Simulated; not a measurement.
# CaO: the cell at several levels of theory, part 4 of 4

Plane waves.

### 5 Relaxing with LDA

It starts from the cell of step 2.

input.yaml reads:

```yaml
crystal:
  lattice:
    - [0.0, 2.4150560109, 2.4150560109]
    - [2.4150560109, 0.0, 2.4150560109]
    - [2.4150560109, 2.4150560109, 0.0]
  atoms:
    - { symbol: Ca, position: [0.0, 0.0, 0.0] }
    - { symbol: O, position: [0.5, 0.5, 0.5] }
kpoints:
  mp_grid: { grid: [8, 8, 8] }
hamiltonian:
  xc: lda
scf:
  occupations: { method: fermi_dirac, width: 0.02 }
relax:
  f_tol: 0.005
  cell: {}
```

The run is started by

```
$ dft run input.yaml --threads 1 --pin off --max-ram 2304MiB --backend cpu --events-out ev --progress --plain --runs-dir out
```

The log of the run:

```text
Warning: RAYON_NUM_THREADS=1 ignored (pool sized by the plan → 1); use --threads N
Engine: dft, x86_64-unknown-linux-gnu
Pseudopotentials: kind: paw
Pseudopotential: Ca, paw, valence charge 10, recommended cutoff 420 eV (normal), Ca.paw
Pseudopotential: O, paw, valence charge 6, recommended cutoff 420 eV (normal), O.paw
Functional definition: SPW92
  exchange = slater_x
  correlation = pw_c
Crystal: 2 atoms, lattice volume = 28.172 Å³
Basis set: ecut = 420 eV, 537 PW (Γ)
Bands: 12, of which v1, the nominal top of the filled ones, is band 8 counted from 1 (7 counted from 0)
Symmetry: 48 space group operations
Space group: Fm-3m (ITA 225), of the structure as read, at distance tolerance 3.0e-5 Å
k-points: 29 of 512
Non-local potential: Ca, projectors of the file, l = 0: 3, l = 1: 2, l = 2: 2
Non-local potential: O, projectors of the file, l = 0: 2, l = 1: 2, l = 2: 1
PAW form: soft (Blöchl's): semilocal exchange-correlation on the pseudo side does not see the compensation charge
PAW frozen core: Ca, regenerated for the run's functional, and the local potential with it (the file was generated under x = pbe(κ = 0.804, μ = 0.2195149727645171), c = pbe(β = 0.06672455060314922))
PAW frozen core: O, regenerated for the run's functional, and the local potential with it (the file was generated under x = pbe(κ = 0.804, μ = 0.2195149727645171), c = pbe(β = 0.06672455060314922))
PAW one-centre angular grid: Ca, 110 points (default); XC on 64 Gauss nodes
PAW one-centre angular grid: O, 110 points (default); XC on 64 Gauss nodes
Initial density: superposition of atomic densities (neutral atoms: chi_scale 0, normalization atom), corrected by the library's trained network
Initial wavefunctions: pseudopotential atomic-orbital guess
Functional: x = slater, c = lda
SCF iter   1: F=—  HF=-2331.600418 eV  |F-HF|=—  |Δ(HF+E_count)|=         —  Δρ=1.60e-2  dr2=7.09e-2  ethr=1.77e-3  ⟨swp⟩=7.3  Hψ=2464  notcnv=0
preconditioner: auto → none  [insulator: Δε(μ)=3.233 eV  Ē_g=17.727 eV  σ=0.020 eV  W_gap=1.00  n_scr=8 (ndim 8)  ℏωp=26.2 eV  f_vac=0.000  D(μ)=0.00/eV (n_scr^D=0)  ε∞_Penn≈3.2]
SCF iter   2: F=—  HF=-2331.582071 eV  |F-HF|=—  |Δ(HF+E_count)|=   1.83e-2  Δρ=3.64e-3  dr2=3.14e-3  ethr=4.43e-4  ⟨swp⟩=2.0  Hψ=696  notcnv=0
SCF iter   3: F=—  HF=-2331.581249 eV  |F-HF|=—  |Δ(HF+E_count)|=   8.21e-4  Δρ=1.09e-3  dr2=1.27e-4  ethr=1.96e-5  ⟨swp⟩=2.4  Hψ=596  notcnv=0
SCF iter   4: F=—  HF=-2331.581205 eV  |F-HF|=—  |Δ(HF+E_count)|=   4.40e-5  Δρ=1.31e-4  dr2=3.48e-6  ethr=7.96e-7  ⟨swp⟩=1.3  Hψ=384  notcnv=0
SCF iter   5: F=—  HF=-2331.581204 eV  |F-HF|=—  |Δ(HF+E_count)|=   1.21e-6  Δρ=1.72e-5  dr2=2.70e-8  ethr=2.18e-8  ⟨swp⟩=2.5  Hψ=594  notcnv=0
SCF iter   6: F=-2331.581204 eV  HF=-2331.581204 eV  |F-HF|=3.00e-9  |Δ(HF+E_count)|=   4.64e-9  Δρ=4.02e-6  dr2=3.47e-9  ethr=1.69e-10  ⟨swp⟩=2.0  Hψ=1120  notcnv=0
SCF 1 converged in 6 iterations: F = -2331.581204 eV  dr2 = 3.47e-9
relax step   1: F+E_penalty+E_count = -2331.58120419 eV  Δ(F+E_penalty+E_count) = +0.000e0 eV  max|allowed force component| = 1.242e-29 eV/Å  Δτ_max = 0.0000 Å  P = -8.374 GPa  Ω = 28.172 Å³  (6 SCF iters, dr2 threshold 1.00e-7 eV, accepted)
Crystal: 2 atoms, lattice volume = 25.621 Å³
Basis set: ecut = 420 eV, 531 PW (Γ)
Initial density: handed on by an earlier stage of this run
Initial wavefunctions: those handed on with the density
iter 1 solved again at ethr=2.76e-5 eV; its pass at ethr=3.10e-3 eV (dr2=4.42e-3 eV) is discarded
SCF iter   1: F=—  HF=-2331.643691 eV  |F-HF|=—  |Δ(HF+E_count)|=         —  Δρ=4.57e-3  dr2=4.39e-3  ethr=2.76e-5  ⟨swp⟩=1.2  Hψ=2582  notcnv=0
preconditioner: auto → none  [insulator: Δε(μ)=3.429 eV  Ē_g=18.212 eV  σ=0.020 eV  W_gap=1.00  n_scr=8 (ndim 8)  ℏωp=27.4 eV  f_vac=0.000  D(μ)=0.00/eV (n_scr^D=0)  ε∞_Penn≈3.3]
SCF iter   2: F=—  HF=-2331.642411 eV  |F-HF|=—  |Δ(HF+E_count)|=   1.28e-3  Δρ=1.74e-3  dr2=6.44e-4  ethr=2.74e-5  ⟨swp⟩=2.2  Hψ=653  notcnv=0
SCF iter   3: F=—  HF=-2331.642501 eV  |F-HF|=—  |Δ(HF+E_count)|=   9.04e-5  Δρ=1.70e-3  dr2=6.05e-4  ethr=4.02e-6  ⟨swp⟩=3.0  Hψ=659  notcnv=0
SCF iter   4: F=—  HF=-2331.642381 eV  |F-HF|=—  |Δ(HF+E_count)|=   1.20e-4  Δρ=3.89e-4  dr2=2.10e-5  ethr=3.78e-6  ⟨swp⟩=2.0  Hψ=463  notcnv=0
SCF iter   5: F=—  HF=-2331.642385 eV  |F-HF|=—  |Δ(HF+E_count)|=   3.64e-6  Δρ=5.04e-5  dr2=2.64e-7  ethr=1.31e-7  ⟨swp⟩=2.7  Hψ=567  notcnv=0
SCF iter   6: F=-2331.642385 eV  HF=-2331.642385 eV  |F-HF|=4.13e-10  |Δ(HF+E_count)|=   1.30e-7  Δρ=5.49e-6  dr2=2.29e-9  ethr=1.25e-9  ⟨swp⟩=4.0  Hψ=979  notcnv=0
SCF 2 converged in 6 iterations: F = -2331.642385 eV  dr2 = 2.29e-9
relax step   2: F+E_penalty+E_count = -2331.64238517 eV  Δ(F+E_penalty+E_count) = -6.118e-2 eV  max|allowed force component| = 6.705e-30 eV/Å  Δτ_max = 0.0000 Å  P = +2.833 GPa  Ω = 25.621 Å³  energy of the carried Pulay correction = +9.855e-3 eV  (6 SCF iters, dr2 threshold 2.00e-7 eV, accepted)
Crystal: 2 atoms, lattice volume = 26.221 Å³
iter 1 solved again at ethr=2.23e-6 eV; its pass at ethr=3.10e-3 eV (dr2=3.57e-4 eV) is discarded
SCF iter   1: F=—  HF=-2331.644672 eV  |F-HF|=—  |Δ(HF+E_count)|=         —  Δρ=1.27e-3  dr2=3.36e-4  ethr=2.23e-6  ⟨swp⟩=1.0  Hψ=2494  notcnv=0
preconditioner: auto → none  [insulator: Δε(μ)=3.451 eV  Ē_g=18.113 eV  σ=0.020 eV  W_gap=1.00  n_scr=8 (ndim 8)  ℏωp=27.1 eV  f_vac=0.000  D(μ)=0.00/eV (n_scr^D=0)  ε∞_Penn≈3.2]
SCF iter   2: F=—  HF=-2331.644588 eV  |F-HF|=—  |Δ(HF+E_count)|=   8.36e-5  Δρ=5.36e-4  dr2=7.28e-5  ethr=2.10e-6  ⟨swp⟩=3.0  Hψ=682  notcnv=0
SCF iter   3: F=—  HF=-2331.644587 eV  |F-HF|=—  |Δ(HF+E_count)|=   1.28e-6  Δρ=5.12e-4  dr2=5.45e-5  ethr=4.55e-7  ⟨swp⟩=2.1  Hψ=464  notcnv=0
SCF iter   4: F=—  HF=-2331.644577 eV  |F-HF|=—  |Δ(HF+E_count)|=   9.82e-6  Δρ=1.02e-4  dr2=1.35e-6  ethr=3.41e-7  ⟨swp⟩=2.0  Hψ=435  notcnv=0
SCF iter   5: F=-2331.644578 eV  HF=-2331.644578 eV  |F-HF|=1.58e-9  |Δ(HF+E_count)|=   3.26e-7  Δρ=1.15e-5  dr2=1.18e-8  ethr=1.25e-9  ⟨swp⟩=2.7  Hψ=1276  notcnv=0
SCF 3 converged in 5 iterations: F = -2331.644578 eV  dr2 = 1.18e-8
relax step   3: F+E_penalty+E_count = -2331.64457751 eV  Δ(F+E_penalty+E_count) = -2.192e-3 eV  max|allowed force component| = 1.063e-29 eV/Å  Δτ_max = 0.0000 Å  P = -0.318 GPa  Ω = 26.221 Å³  energy of the carried Pulay correction = +7.454e-3 eV  (5 SCF iters, dr2 threshold 2.00e-7 eV, accepted)
Crystal: 2 atoms, lattice volume = 26.159 Å³
iter 1 solved again at ethr=2.48e-8 eV; its pass at ethr=3.10e-3 eV (dr2=3.96e-6 eV) is discarded
SCF iter   1: F=—  HF=-2331.644887 eV  |F-HF|=—  |Δ(HF+E_count)|=         —  Δρ=1.28e-4  dr2=3.26e-6  ethr=2.48e-8  ⟨swp⟩=2.1  Hψ=2412  notcnv=0
preconditioner: auto → none  [insulator: Δε(μ)=3.452 eV  Ē_g=18.124 eV  σ=0.020 eV  W_gap=1.00  n_scr=8 (ndim 8)  ℏωp=27.2 eV  f_vac=0.000  D(μ)=0.00/eV (n_scr^D=0)  ε∞_Penn≈3.2]
SCF iter   2: F=—  HF=-2331.644886 eV  |F-HF|=—  |Δ(HF+E_count)|=   9.49e-7  Δρ=5.03e-5  dr2=6.45e-7  ethr=2.04e-8  ⟨swp⟩=2.8  Hψ=565  notcnv=0
SCF iter   3: F=—  HF=-2331.644886 eV  |F-HF|=—  |Δ(HF+E_count)|=   1.62e-8  Δρ=4.91e-5  dr2=4.86e-7  ethr=1.25e-9  ⟨swp⟩=4.4  Hψ=1052  notcnv=0
SCF iter   4: F=-2331.644886 eV  HF=-2331.644886 eV  |F-HF|=4.57e-10  |Δ(HF+E_count)|=   9.14e-8  Δρ=9.75e-6  dr2=1.25e-8  ethr=1.25e-9  ⟨swp⟩=2.3  Hψ=1141  notcnv=0
SCF 4 converged in 4 iterations: F = -2331.644886 eV  dr2 = 1.25e-8
relax step   4: F+E_penalty+E_count = -2331.64488556 eV  Δ(F+E_penalty+E_count) = -3.081e-4 eV  max|allowed force component| = 2.866e-29 eV/Å  Δτ_max = 0.0000 Å  P = -0.010 GPa  Ω = 26.159 Å³  energy of the carried Pulay correction = +7.698e-3 eV  (4 SCF iters, dr2 threshold 2.00e-7 eV, accepted)
Initial wavefunctions: pseudopotential atomic-orbital guess (no wavefunctions were taken with the density)
iter 1 solved again at ethr=1.98e-6 eV; its pass at ethr=3.10e-3 eV (dr2=3.17e-4 eV) is discarded
SCF iter   1: F=—  HF=-2331.639518 eV  |F-HF|=—  |Δ(HF+E_count)|=         —  Δρ=5.45e-4  dr2=1.18e-5  ethr=1.98e-6  ⟨swp⟩=2.1  Hψ=3254  notcnv=0
preconditioner: auto → none  [insulator: Δε(μ)=3.451 eV  Ē_g=18.124 eV  σ=0.020 eV  W_gap=1.00  n_scr=8 (ndim 8)  ℏωp=27.2 eV  f_vac=0.000  D(μ)=0.00/eV (n_scr^D=0)  ε∞_Penn≈3.2]
SCF iter   2: F=—  HF=-2331.639517 eV  |F-HF|=—  |Δ(HF+E_count)|=   5.86e-7  Δρ=2.73e-4  dr2=7.89e-6  ethr=7.40e-8  ⟨swp⟩=2.0  Hψ=464  notcnv=0
SCF iter   3: F=—  HF=-2331.639516 eV  |F-HF|=—  |Δ(HF+E_count)|=   1.30e-6  Δρ=1.70e-4  dr2=2.55e-6  ethr=4.93e-8  ⟨swp⟩=2.0  Hψ=436  notcnv=0
SCF iter   4: F=—  HF=-2331.639518 eV  |F-HF|=—  |Δ(HF+E_count)|=   2.27e-6  Δρ=1.35e-5  dr2=1.27e-8  ethr=1.59e-8  ⟨swp⟩=2.0  Hψ=436  notcnv=0
SCF iter   5: F=—  HF=-2331.639519 eV  |F-HF|=—  |Δ(HF+E_count)|=   8.93e-7  Δρ=2.79e-6  dr2=6.93e-10  ethr=7.92e-11  ⟨swp⟩=2.6  Hψ=567  notcnv=0
SCF iter   6: F=—  HF=-2331.639519 eV  |F-HF|=—  |Δ(HF+E_count)|=  2.68e-11  Δρ=5.74e-7  dr2=7.21e-11  ethr=4.33e-12  ⟨swp⟩=2.8  Hψ=580  notcnv=0
SCF iter   7: F=-2331.639519 eV  HF=-2331.639519 eV  |F-HF|=1.82e-12  |Δ(HF+E_count)|=  2.14e-11  Δρ=9.23e-8  dr2=1.78e-12  ethr=1.00e-12  ⟨swp⟩=5.0  Hψ=1253  notcnv=0
SCF 5 converged in 7 iterations: F = -2331.639519 eV  dr2 = 1.78e-12
relax step   5: F+E_penalty+E_count = -2331.63951933 eV  Δ(F+E_penalty+E_count) = +5.366e-3 eV  max|allowed force component| = 5.496e-29 eV/Å  Δτ_max = 0.0000 Å  P = -0.362 GPa  Ω = 26.159 Å³  stress off target by 3.62e-1 GPa  SCF on the basis re-selected at this cell (its energy is not comparable with the rows above)  (7 SCF iters)
basis re-selected at this cell: Δ(F+E_penalty+E_count) = +5.366e-3 eV, ΔP = -0.353 GPa vs the last step (what re-selecting the basis moved, of the pressure what is left beyond the Pulay correction that the steps carried, after the strain that the cell walked since its last selection, with what the two solves' SCF thresholds leave and, on support functions, any second-order correction that the steps lacked; it is no measure of the basis error at this ecutwfc). This SCF's stress stands 3.62e-1 GPa from its target on what of the cell is left free (relax.cell.stress_tol is 5.00e-2 GPa) and its largest allowed force component is 5.50e-29 eV/Å (relax.f_tol is 5.00e-3 eV/Å): not within both, so this SCF does not close the relaxation
Crystal: 2 atoms, lattice volume = 26.088 Å³
iter 1 solved again at ethr=3.34e-8 eV; its pass at ethr=3.10e-3 eV (dr2=5.34e-6 eV) is discarded
SCF iter   1: F=—  HF=-2331.639882 eV  |F-HF|=—  |Δ(HF+E_count)|=         —  Δρ=1.49e-4  dr2=4.43e-6  ethr=3.34e-8  ⟨swp⟩=2.1  Hψ=2411  notcnv=0
preconditioner: auto → none  [insulator: Δε(μ)=3.451 eV  Ē_g=18.136 eV  σ=0.020 eV  W_gap=1.00  n_scr=8 (ndim 8)  ℏωp=27.2 eV  f_vac=0.000  D(μ)=0.00/eV (n_scr^D=0)  ε∞_Penn≈3.2]
SCF iter   2: F=—  HF=-2331.639881 eV  |F-HF|=—  |Δ(HF+E_count)|=   1.15e-6  Δρ=6.10e-5  dr2=9.12e-7  ethr=2.77e-8  ⟨swp⟩=2.9  Hψ=567  notcnv=0
SCF iter   3: F=—  HF=-2331.639881 eV  |F-HF|=—  |Δ(HF+E_count)|=   6.10e-9  Δρ=5.74e-5  dr2=6.69e-7  ethr=1.25e-9  ⟨swp⟩=4.7  Hψ=1068  notcnv=0
SCF iter   4: F=-2331.639881 eV  HF=-2331.639881 eV  |F-HF|=1.97e-9  |Δ(HF+E_count)|=   1.19e-7  Δρ=1.16e-5  dr2=1.75e-8  ethr=1.25e-9  ⟨swp⟩=2.7  Hψ=1152  notcnv=0
SCF 6 converged in 4 iterations: F = -2331.639881 eV  dr2 = 1.75e-8
relax step   6: F+E_penalty+E_count = -2331.63988069 eV  Δ(F+E_penalty+E_count) = -3.614e-4 eV  max|allowed force component| = 5.292e-30 eV/Å  Δτ_max = 0.0000 Å  P = -0.005 GPa  Ω = 26.088 Å³  energy of the carried Pulay correction = +2.800e-4 eV  (4 SCF iters, dr2 threshold 2.00e-7 eV, accepted)
iter 1 solved again at ethr=2.30e-6 eV; its pass at ethr=3.10e-3 eV (dr2=3.68e-4 eV) is discarded
SCF iter   1: F=—  HF=-2331.639763 eV  |F-HF|=—  |Δ(HF+E_count)|=         —  Δρ=1.56e-5  dr2=3.02e-8  ethr=2.30e-6  ⟨swp⟩=2.2  Hψ=3250  notcnv=0
eigensolver tolerance schedule: the retry pair's looser diagonalisation over-reported the residual by 12188.48 of it (diagonalisation noise at an unbounded share of the residual, at the tolerance the schedule requests for it); recorded, not acted on — ethr = c·dr2/N_el stays at c = 1.0e-1
preconditioner: auto → none  [insulator: Δε(μ)=3.450 eV  Ē_g=18.135 eV  σ=0.020 eV  W_gap=1.00  n_scr=8 (ndim 8)  ℏωp=27.2 eV  f_vac=0.000  D(μ)=0.00/eV (n_scr^D=0)  ε∞_Penn≈3.2]
SCF iter   2: F=—  HF=-2331.639761 eV  |F-HF|=—  |Δ(HF+E_count)|=   1.62e-6  Δρ=1.10e-5  dr2=2.89e-8  ethr=1.89e-10  ⟨swp⟩=2.6  Hψ=610  notcnv=0
SCF iter   3: F=—  HF=-2331.639761 eV  |F-HF|=—  |Δ(HF+E_count)|=   4.84e-9  Δρ=4.76e-6  dr2=2.55e-9  ethr=1.80e-10  ⟨swp⟩=2.0  Hψ=435  notcnv=0
SCF iter   4: F=—  HF=-2331.639761 eV  |F-HF|=—  |Δ(HF+E_count)|=  5.80e-10  Δρ=1.48e-6  dr2=4.12e-10  ethr=1.60e-11  ⟨swp⟩=2.0  Hψ=580  notcnv=0
SCF iter   5: F=—  HF=-2331.639761 eV  |F-HF|=—  |Δ(HF+E_count)|=  3.64e-12  Δρ=5.27e-7  dr2=7.00e-11  ethr=2.57e-12  ⟨swp⟩=3.0  Hψ=566  notcnv=0
SCF iter   6: F=-2331.639761 eV  HF=-2331.639761 eV  |F-HF|=6.82e-12  |Δ(HF+E_count)|=  2.00e-11  Δρ=1.68e-7  dr2=7.25e-12  ethr=1.00e-12  ⟨swp⟩=5.0  Hψ=1244  notcnv=0
SCF 7 converged in 6 iterations: F = -2331.639761 eV  dr2 = 7.25e-12
relax step   7: F+E_penalty+E_count = -2331.63976149 eV  Δ(F+E_penalty+E_count) = +1.192e-4 eV  max|allowed force component| = 3.879e-30 eV/Å  Δτ_max = 0.0000 Å  P = -0.015 GPa  Ω = 26.088 Å³  stress off target by 1.45e-2 GPa  SCF on the basis re-selected at this cell (its energy is not comparable with the rows above)  (6 SCF iters)
basis re-selected at this cell: Δ(F+E_penalty+E_count) = +1.192e-4 eV, ΔP = -0.010 GPa vs the last step (what re-selecting the basis moved, of the pressure what is left beyond the Pulay correction that the steps carried, after the strain that the cell walked since its last selection, with what the two solves' SCF thresholds leave and, on support functions, any second-order correction that the steps lacked; it is no measure of the basis error at this ecutwfc). This SCF's stress stands 1.45e-2 GPa from its target on what of the cell is left free (relax.cell.stress_tol is 5.00e-2 GPa) and its largest allowed force component is 3.88e-30 eV/Å (relax.f_tol is 5.00e-3 eV/Å): within both
SCF converged after 6 iterations
Free energy (F): -2331.639761 eV
Harris-Foulkes:  -2331.639761 eV  (|F-HF|=6.82e-12)
Internal energy: -2331.639761 eV  (E = F + TS)
E sigma→0 (E₀):  -2331.639761 eV
Fermi energy:    9.719447 eV
--- Per-component energies (eV) ---
  E_band       = -91.633140
  E_kinetic    = 455.921892
  E_local      = -860.176579  (includes V_loc(G=0)·N_el)
  E_nonlocal   = 117.006850
  E_hartree    = 282.478596
  E_xc         = -210.279754
  E_vxc        = -266.605850  (∫ρ·V_xc dr)
  E_paw        = -963.425731  (= ΣΔE_a)
  E_vpaw       = -102.739128  (= ΣTr[D̂ρ^β])
  E_aug_tail   = 0.002488  (compensation charges beyond the density's cutoff)
  E_ewald      = -1153.547610
  E_core_change = 0.380087  (= ΣΔE_core)
  E_smearing   = -0.000000  (= −TS)
  E_closure    = 0.000000  (closes the sum)
  Σ components = -2331.639761   (vs F -2331.639761, Δ=0.00e0)
--- Forces (eV/Å), atoms counted from 1 ---
  atom   1  Ca    -0.00000000     0.00000000    -0.00000000
  atom   2  O      0.00000000    -0.00000000     0.00000000
  max |Σ_I F_I| component: 4.86e-30 eV/Å
--- Stress (GPa, compression-positive) ---
       -0.014537      -0.000000      -0.000000
       -0.000000      -0.014537      -0.000000
       -0.000000      -0.000000      -0.014537
  P = ⅓ Tr σ = -0.0145 GPa (-0.145 kbar)
--- Relaxed structure (5 steps of the walk, 5 accepted, 2 SCFs on fresh bases) ---
  F+E_penalty+E_count = -2331.63976149 eV   max|allowed force component| = 3.879e-30 eV/Å   (the final SCF, on the basis selected at the relaxed cell)
  cell:  # Å, volume = 26.0884 Å³
    - [-7.197212996884699e-34, 2.3539957944466585, 2.3539957944466585]
    - [2.3539957944466585, 5.764139612632815e-34, 2.3539957944466585]
    - [2.3539957944466585, 2.3539957944466585, 1.0732127344286336e-33]
  atoms:
    - { symbol: Ca, position: [3.322783432516925e-35, -2.32594840276277e-35, -3.6550617757687693e-35] }
    - { symbol: O, position: [0.5, 0.5, 0.5] }
```

It took 2.6 s on 1 thread of Intel Xeon 6975P-C (Granite Rapids), shared host; peak memory 0.34 GiB.

The path of the relaxation:

| step | energy change (meV/atom) | largest force (eV/Å) | pressure (GPa) | volume (Å³/atom) |
| --- | --- | --- | --- | --- |
| 1 | 0.0 | 0.0000 | -8.37 | 14.086 |
| 2 | -30.6 | 0.0000 | 2.83 | 12.811 |
| 3 | -31.7 | 0.0000 | -0.32 | 13.110 |
| 4 | -31.8 | 0.0000 | -0.01 | 13.080 |
| 5 | -29.2 | 0.0000 | -0.36 | 13.080 |
| 6 | -29.3 | 0.0000 | 0.00 | 13.044 |
| 7 | -29.3 | 0.0000 | -0.01 | 13.044 |

Steps 5, 7 solve the same cell on a plane-wave basis chosen anew, so the energy can jump there without a move.

The table lists every geometry solved, with passes on a fresh basis, whose energies don't compare exactly with the rows above.

|  | before | after | change |
| --- | --- | --- | --- |
| a (Å) | 4.830 | 4.708 | -2.53 % |
| volume (Å³/atom) | 14.086 | 13.044 | -7.39 % |
| shortest distance (Å) | 2.415 | 2.354 | -2.53 % |
| space group | Fm-3m | Fm-3m | same |

### 6 Relaxing with HSE06

Start: the result of step 3.

input.yaml reads:

```yaml
crystal:
  lattice:
    - [0.0, 2.3975473881, 2.3975473881]
    - [2.3975473881, 0.0, 2.3975473881]
    - [2.3975473881, 2.3975473881, 0.0]
  atoms:
    - { symbol: Ca, position: [0.0, 0.0, 0.0] }
    - { symbol: O, position: [0.5, 0.5, 0.5] }
kpoints:
  mp_grid: { grid: [6, 6, 6] }
hamiltonian:
  xc: hse06
scf:
  occupations: { method: fermi_dirac, width: 0.02 }
relax:
  f_tol: 0.005
  cell: {}
output:
  write_density: true
  write_potential: true
  elf: true
  volumetric_format: npy
```

The run is started by

```
$ dft run input.yaml --threads 1 --pin off --max-ram 2304MiB --backend cpu --events-out ev --progress --plain --runs-dir out
```

The log of the run, cut to the lines that bear on the results:

```text
Warning: RAYON_NUM_THREADS=1 ignored (pool sized by the plan → 1); use --threads N
[...]
[... 3 set-up lines as earlier in the session ...]
Functional definition: HSE06
[...]
Crystal: 2 atoms, lattice volume = 27.563 Å³
[...]
  F+E_penalty+E_count = -2388.30680930 eV   max|allowed force component| = 4.339e-30 eV/Å   (the final SCF, on the basis selected at the relaxed cell)
  cell:  # Å, volume = 27.6238 Å³
    - [0.0, 2.3993003015301833, 2.3993003015301833]
    - [2.3993003015301833, 6.430325917856791e-35, 2.3993003015301833]
    - [2.3993003015301833, 2.3993003015301833, 6.430325917856791e-35]
  atoms:
    - { symbol: Ca, position: [4.57604327744661e-37, -4.445299183805278e-37, -6.014228307501259e-37] }
    - { symbol: O, position: [0.5, 0.5, 0.5] }
```

It took 27 s on 1 thread of Intel Xeon 6975P-C (Granite Rapids), shared host; peak memory 0.78 GiB.

Step by step:

| step | energy change (meV/atom) | largest force (eV/Å) | pressure (GPa) | volume (Å³/atom) |
| --- | --- | --- | --- | --- |
| 1 | 0.0 | 0.0000 | 0.21 | 13.782 |
| 2 | 0.0 | 0.0000 | -0.05 | 13.812 |
| 3 | 0.0 | 0.0000 | -0.04 | 13.812 |

The table lists every geometry solved, with passes on a fresh basis, whose energies don't compare exactly with the rows above.

|  | before | after | change |
| --- | --- | --- | --- |
| a (Å) | 4.795 | 4.799 | +0.07 % |
| volume (Å³/atom) | 13.782 | 13.812 | +0.22 % |
| shortest distance (Å) | 2.398 | 2.399 | +0.07 % |
| space group | Fm-3m | Fm-3m | same |

Axes a, b and c in the maps are those of this run's conventional cell (a, b, c = 4.799, 4.799, 4.799 Å).

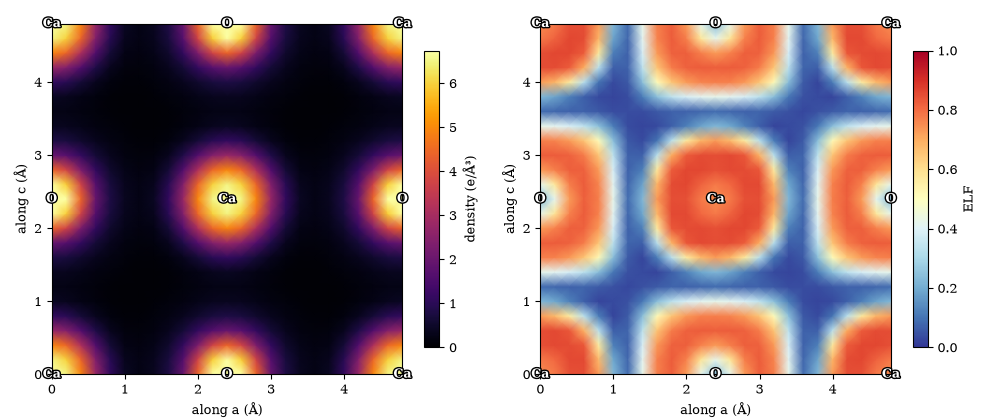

Density (left) and ELF (right) in a lattice plane of the grid's cell (edges 4.80 and 4.80 Å, at 0.000 of the third edge), which holds Ca and O. Only atoms in the plane are labelled. Both are smooth fields of the valence electrons: close to the nuclei they are not physical.

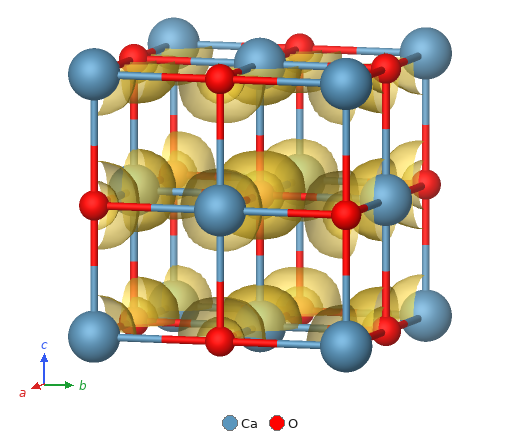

Surface of ELF = 0.77, drawn in one cell.

Outside the cores ELF peaks at 0.83 in the shell around O, 0.7 Å from O.

### 7 The cells side by side

What follows sums up all 4 parts.

```
 level  a (Å)  volume (Å³/atom)  space group  SCF geometries
   PBE  4.830            14.086        Fm-3m               4
r2SCAN  4.795            13.782        Fm-3m               4
PBEsol  4.767            13.542        Fm-3m               7
   LDA  4.708            13.044        Fm-3m               7
 HSE06  4.799            13.812        Fm-3m               3
```

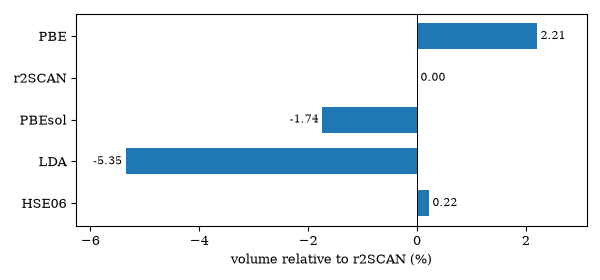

Relaxed volume of each level against r2SCAN.

**Reading.** From the start to the first minimum the volume moved by +1.1 %. LDA gives the smallest cell and PBE the largest; they differ by 8.0 % in volume, a mean of 2.6 % in length. A measured a is 4.8105 Å (a printed reference work, textbook); the misses are PBE +0.4 %, r2SCAN -0.3 %, PBEsol -0.9 %, LDA -2.1 %, HSE06 -0.2 %. The calculation is for a static lattice, without the thermal expansion and zero-point motion that a measured cell holds. The meshes differ: PBE 8×8×8, r2SCAN 8×8×8, PBEsol 8×8×8, LDA 8×8×8, HSE06 6×6×6.
